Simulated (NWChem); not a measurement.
# BH (SMILES [BH]): levels of theory compared

We compute a comparison of 6 runs (HF/def2-SVP, PBE0/def2-SVP, wB97X/6-31+G*, TPSSh/aug-cc-pVDZ, MP2/def2-SVPD, CR-CCSD(T)/def2-TZVPPD) of BH. 

The results are computed with NWChem 7.3.0.

2 further runs of the same task are left out: 2 set aside as unsound or not needed.

**What is known from experiment.**

The sharpest test is rotational. For ¹¹BH in its ground state, X¹Σ⁺ (v=0), the J=1–0 transition lies at 708309.211 MHz with hyperfine structure removed, uncertain by 9 kHz [5]. It was measured by millimetre-wave spectroscopy with fluorescence detection, in a supersonic beam made by photodissociating diborane in argon [5]. The frequency is close to 2B₀, not B₀ itself.

The same work gives ground-state ¹¹B constants: a quadrupole coupling eq₀Q of −6.43 ± 0.05 MHz and a nuclear spin-rotation constant of 0.410 ± 0.005 MHz [5]. Both test a calculation to about 1%.

Constants for the excited A¹Π (v=0) state come from fitting six components to the optical R(0) line [5] and are much coarser. The ¹¹B quadrupole couplings are eq₀Q = 30 ± 6 MHz and eq₂Q = −27 ± 6 MHz [5], good only for a rough comparison, and the sign and size of eq₂Q depend on the convention used to define it. The nuclear spin–electron orbital constants are 108 ± 11 MHz for ¹¹B and 36 ± 5 MHz for ¹H [5].

Reference works give a bond length of 1.232 Å [4] or 1.233 Å [6], and a harmonic frequency ωₑ of 2366.9 cm⁻¹ [4]. The latter compares directly with a computed harmonic frequency, not with an observed fundamental.

The compiled thermochemistry is looser. The standard enthalpy of formation of the gas is given as 443 ± 8 kJ/mol [1]; an older figure is 449.61 kJ/mol at 298 K [2, 3], with 446.4 kJ/mol at 0 K [3]. The older 298 K figure falls within the uncertainty of the first, so these values cannot separate methods that differ by a few kJ/mol.

The compiled bond enthalpy at 298 K is 79 ± 1 kcal/mol [7], and the atomization energy is 79.1 kcal/mol [8]. Both are old and appear low, since later work gives about 82 kcal/mol.

Zero-point motion, absent from a static calculation, lowers the dissociation energy by roughly 3 kcal/mol and the rotational frequency by roughly 2%.

Sources

[1] a printed reference work, on thermochemical and electrochemical data tables
[2] a printed reference work, on thermochemical data of aluminium and boron compounds
[3] a printed reference work, on gas-phase heats of formation of small molecules
[4] a printed reference work, on ab initio calculations of small molecule properties
[5] "Vibrational branching ratios and hyperfine structure of $^{11}$BH and its suitability for laser cooling" (2014, arXiv:1404.6174)
[6] a printed reference work, on bond force constants and lengths of diatomic molecules
[7] a printed reference work, on ionic radii and diatomic bond strengths tables
[8] a printed reference work, on bond energies and atomization of binary compounds

The runs below aren't set against these values.

## (1) Starting point

The species is BH (2 atoms), meant as a singlet with charge 0. As SMILES, `[BH]`. Geometry: the measured bond length.

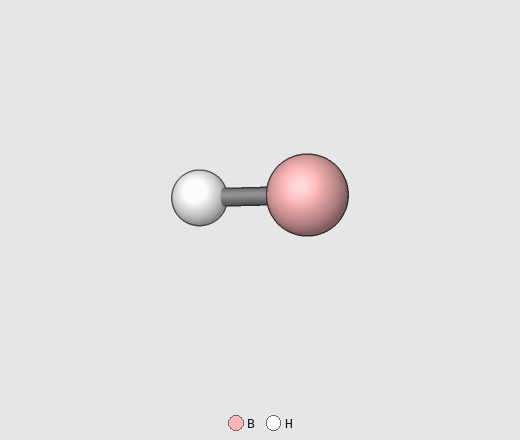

The structure, seen from a chosen angle (boron pink, hydrogen white).

## (2) Energy and forces at HF/def2-SVP (run 1)

bh.nw

```
start bh
title "borane(1)"
memory 2200 mb

geometry noautosym nocenter noautoz
B        0.000000       0.000000       0.000000
H        0.000000       0.000000       1.232400
end

basis spherical bse
* library def2-SVP
end

scf
thresh 1e-08
maxiter 80
noprint "final vectors analysis"
end

task scf gradient
```

Run with:

```sh
$ nwchem bh.nw > bh.out
```

The program printed:

```text
[...]
  functions       =    19
[...]
  wavefunction    = RHF
[...]
         Total SCF energy =    -25.099174850412
      One-electron energy =    -37.130971537000
      Two-electron energy =      9.884858805220
 Nuclear repulsion energy =      2.146937881368
        Time for solution =      0.2s
[...]
                         RHF ENERGY GRADIENTS
    atom               coordinates                        gradient
                 x          y          z           x          y          z
   1 B       0.000000   0.000000   0.000000    0.000000  -0.000000  -0.002250
   2 H       0.000000   0.000000   2.328898   -0.000000   0.000000   0.002250
[...]
```

Wall time 0.95 s (1 thread of Intel Xeon Platinum 8259CL at 2.50GHz (Skylake/Cascade Lake), shared host); peak memory 0.098 GiB.

## (3) Energy and forces at PBE0/def2-SVP (run 2)

run.py

```python
from ase import Atoms
from ase.calculators.nwchem import NWChem

system = Atoms(['B', 'H'], positions=[
    [0.000000, 0.000000, 0.000000],
    [0.000000, 0.000000, 1.232400],
])

calc = NWChem(
    label='mol',
    theory='dft',
    memory='2200 mb',
    basis='def2-SVP',
    basispar='spherical bse',
    dft={'xc': 'pbe0', 'mult': '1', 'grid': 'xfine', 'convergence': 'energy 1e-08', 'iterations': '100', 'mulliken': None},
)
system.calc = calc

forces = system.get_forces()
print("Total energy (eV):", round(system.get_potential_energy(), 6))
print("forces (eV/A):")
for s, f in zip(system.symbols, forces):
    print(f"{s:2s} {f[0]:10.5f} {f[1]:10.5f} {f[2]:10.5f}")
print("dipole (e A):", system.get_dipole_moment().round(4))
```

Run with:

```sh
$ export ASE_NWCHEM_COMMAND="nwchem PREFIX.nwi > PREFIX.nwo"
$ python run.py
```

The program printed:

```text
Total energy (eV): -686.205491
forces (eV/A):
B    -0.00000   -0.00000   -0.39677
H     0.00000    0.00000    0.39677
dipole (e A): [0.     0.     0.3458]
```

The calculator wrote mol.nwi:

```
title "mol"

permanent_dir mol

scratch_dir mol

start mol

geometry units angstrom nocenter noautosym noautoz
  B  0.0000000000000000e+00 0.0000000000000000e+00 0.0000000000000000e+00
  H  0.0000000000000000e+00 0.0000000000000000e+00 1.2323999999999999e+00
end

memory 2200 mb

basis spherical bse noprint
   * library def2-SVP
end

dft
  xc pbe0
  mult 1
  grid xfine
  convergence energy 1e-08
  iterations 100
  mulliken
end

task dft gradient
```

mol.nwo:

```text
Northwest Computational Chemistry Package (NWChem) 7.3.0
             --------------------------------------------------------

           Job information
           ---------------

    nwchem branch   = 7.3.0
    use scalapack   = T
    input           = mol.nwi
    prefix          = mol.
    data base       = mol/mol.db
    status          = startup
    nproc           =        1

           Memory information
           ------------------

    heap     =     72089600 doubles =      550.0 Mbytes
    stack    =     72089597 doubles =      550.0 Mbytes
    global   =    144179200 doubles =     1100.0 Mbytes (distinct from heap & stack)
    total    =    288358397 doubles =     2200.0 Mbytes
    verify   = yes
    hardfail = no

[... 72 lines left out ...]
  convergence criterion.
[... 38 lines left out ...]
          Spatial weights used:  Erf1
[... 71 lines left out ...]
         Total DFT energy =      -25.217586873620
[... 3 lines left out ...]
 Nuclear repulsion energy =        2.146937881368
[... 217 lines left out ...]
          Convergence on gradient requested:  5.00D-04
[... 25 lines left out ...]
          total energy or number of iterations.
[... 18 lines left out ...]
                            NWChem DFT Gradient Module
                            --------------------------

                                        mol

  charge          =   0.00
  wavefunction    = closed shell

                         DFT ENERGY GRADIENTS

    atom               coordinates                        gradient
                 x          y          z           x          y          z
   1 B       0.000000   0.000000   0.000000    0.000000   0.000000   0.007716
   2 H       0.000000   0.000000   2.328898   -0.000000  -0.000000  -0.007716

                 ----------------------------------------
                 |  Time  |  1-e(secs)   |  2-e(secs)   |
                 ----------------------------------------
                 |  CPU   |       0.00   |       0.05   |
                 ----------------------------------------
                 |  WALL  |       0.00   |       0.05   |
                 ----------------------------------------

 Task  times  cpu:        2.0s     wall:        2.0s
 Total times  cpu:        2.0s     wall:        2.0s
```

Wall time 3.6 s (1 thread of Intel Xeon Platinum 8259CL at 2.50GHz (Skylake/Cascade Lake), shared host); peak memory 0.11 GiB.

Runs 3 to 5 aren't shown in full; the table further down has their settings and results.

## (4) The energy at CR-CCSD(T)/def2-TZVPPD (run 6)

calc.xyz

```xyz
2

B      0.000000     0.000000     0.000000
H      0.000000     0.000000     1.232400
```

calc.nw

```
start calc
memory 2200 mb

geometry units angstroms noautosym nocenter noautoz
  load format xyz calc.xyz
end

basis spherical bse
  * library def2-TZVPPD
end

scf
  thresh 1e-08
  maxiter 80
end

tce
  scf
  cr-ccsd(t)
  freeze core 1
  maxiter 60
end

task tce energy
```

Run with:

```sh
$ nwchem calc.nw > calc.out
```

The program printed:

```text
[...]
  functions       =    54
[...]
  wavefunction    = RHF
[...]
         Total SCF energy =    -25.130440755749
      One-electron energy =    -37.188172319613
      Two-electron energy =      9.910793682495
 Nuclear repulsion energy =      2.146937881368
        Time for solution =      2.8s
[...]
         Wavefunction type : Restricted Hartree-Fock
          No. of electrons :     6
[...]
         Spin multiplicity : singlet
[...]
 CCSD total energy / hartree       =       -25.228880162200191
[...]
 CR-CCSD[T] total energy / hartree       =       -25.230728623871180
[...]
 CR-CCSD(T) total energy / hartree       =       -25.230697023247263
[...]
```

Run time: 14 s. Hardware: 1 thread of Intel Xeon Platinum 8259CL at 2.50GHz (Skylake/Cascade Lake), shared host; peak memory 0.33 GiB.

## (5) Overview of the runs

| run | level | iteration cap | module | energy (Eh) | dipole moment (D) | largest force (eV/Å) | wall time |
| --- | --- | --- | --- | --- | --- | --- | --- |
| 1 | HF/def2-SVP | 80 | scf | -25.099175 | 1.81 | 0.116 | 0.95 s |
| 2 | PBE0/def2-SVP | 100 | dft | -25.217587 | 1.66 | 0.397 | 3.6 s |
| 3 | wB97X/6-31+G* (spherical functions) | 100 | dft | -25.277722 | 1.70 | 0.122 | 8.4 s |
| 4 | TPSSh/aug-cc-pVDZ | 100 | dft | -25.295615 | 1.61 | 0.274 | 6.6 s |
| 5 | MP2/def2-SVPD | 80 | mp2 | -25.161763 | 1.65 | 0.054 | 1.9 s |
| 6 | CR-CCSD(T)/def2-TZVPPD | 80 | tce | -25.230697 | – | – | 14 s |

## (6) What came out

```
                                         quantity         value
                              run 6: total energy  -25.23070 Eh
       run 6: HOMO energy (Hartree–Fock orbitals)      -9.47 eV
       run 6: LUMO energy (Hartree–Fock orbitals)       1.17 eV
     run 6: HOMO–LUMO gap (Hartree–Fock orbitals)      10.64 eV
run 6: correlation energy (1 core orbital frozen)    -100.3 mEh
```

Over runs 1, 2, 3, 4, 5 the dipole moment (its size) runs from 1.61 D (TPSSh/aug-cc-pVDZ) to 1.81 D (HF/def2-SVP). The two ends differ in method and basis. Over runs 2, 3, 4 the HOMO–LUMO gap runs from 3.38 eV (TPSSh/aug-cc-pVDZ) to 9.04 eV (wB97X/6-31+G*). Totals of different functionals can't be ranked against each other. All runs together took 35 s, the longest 14 s.
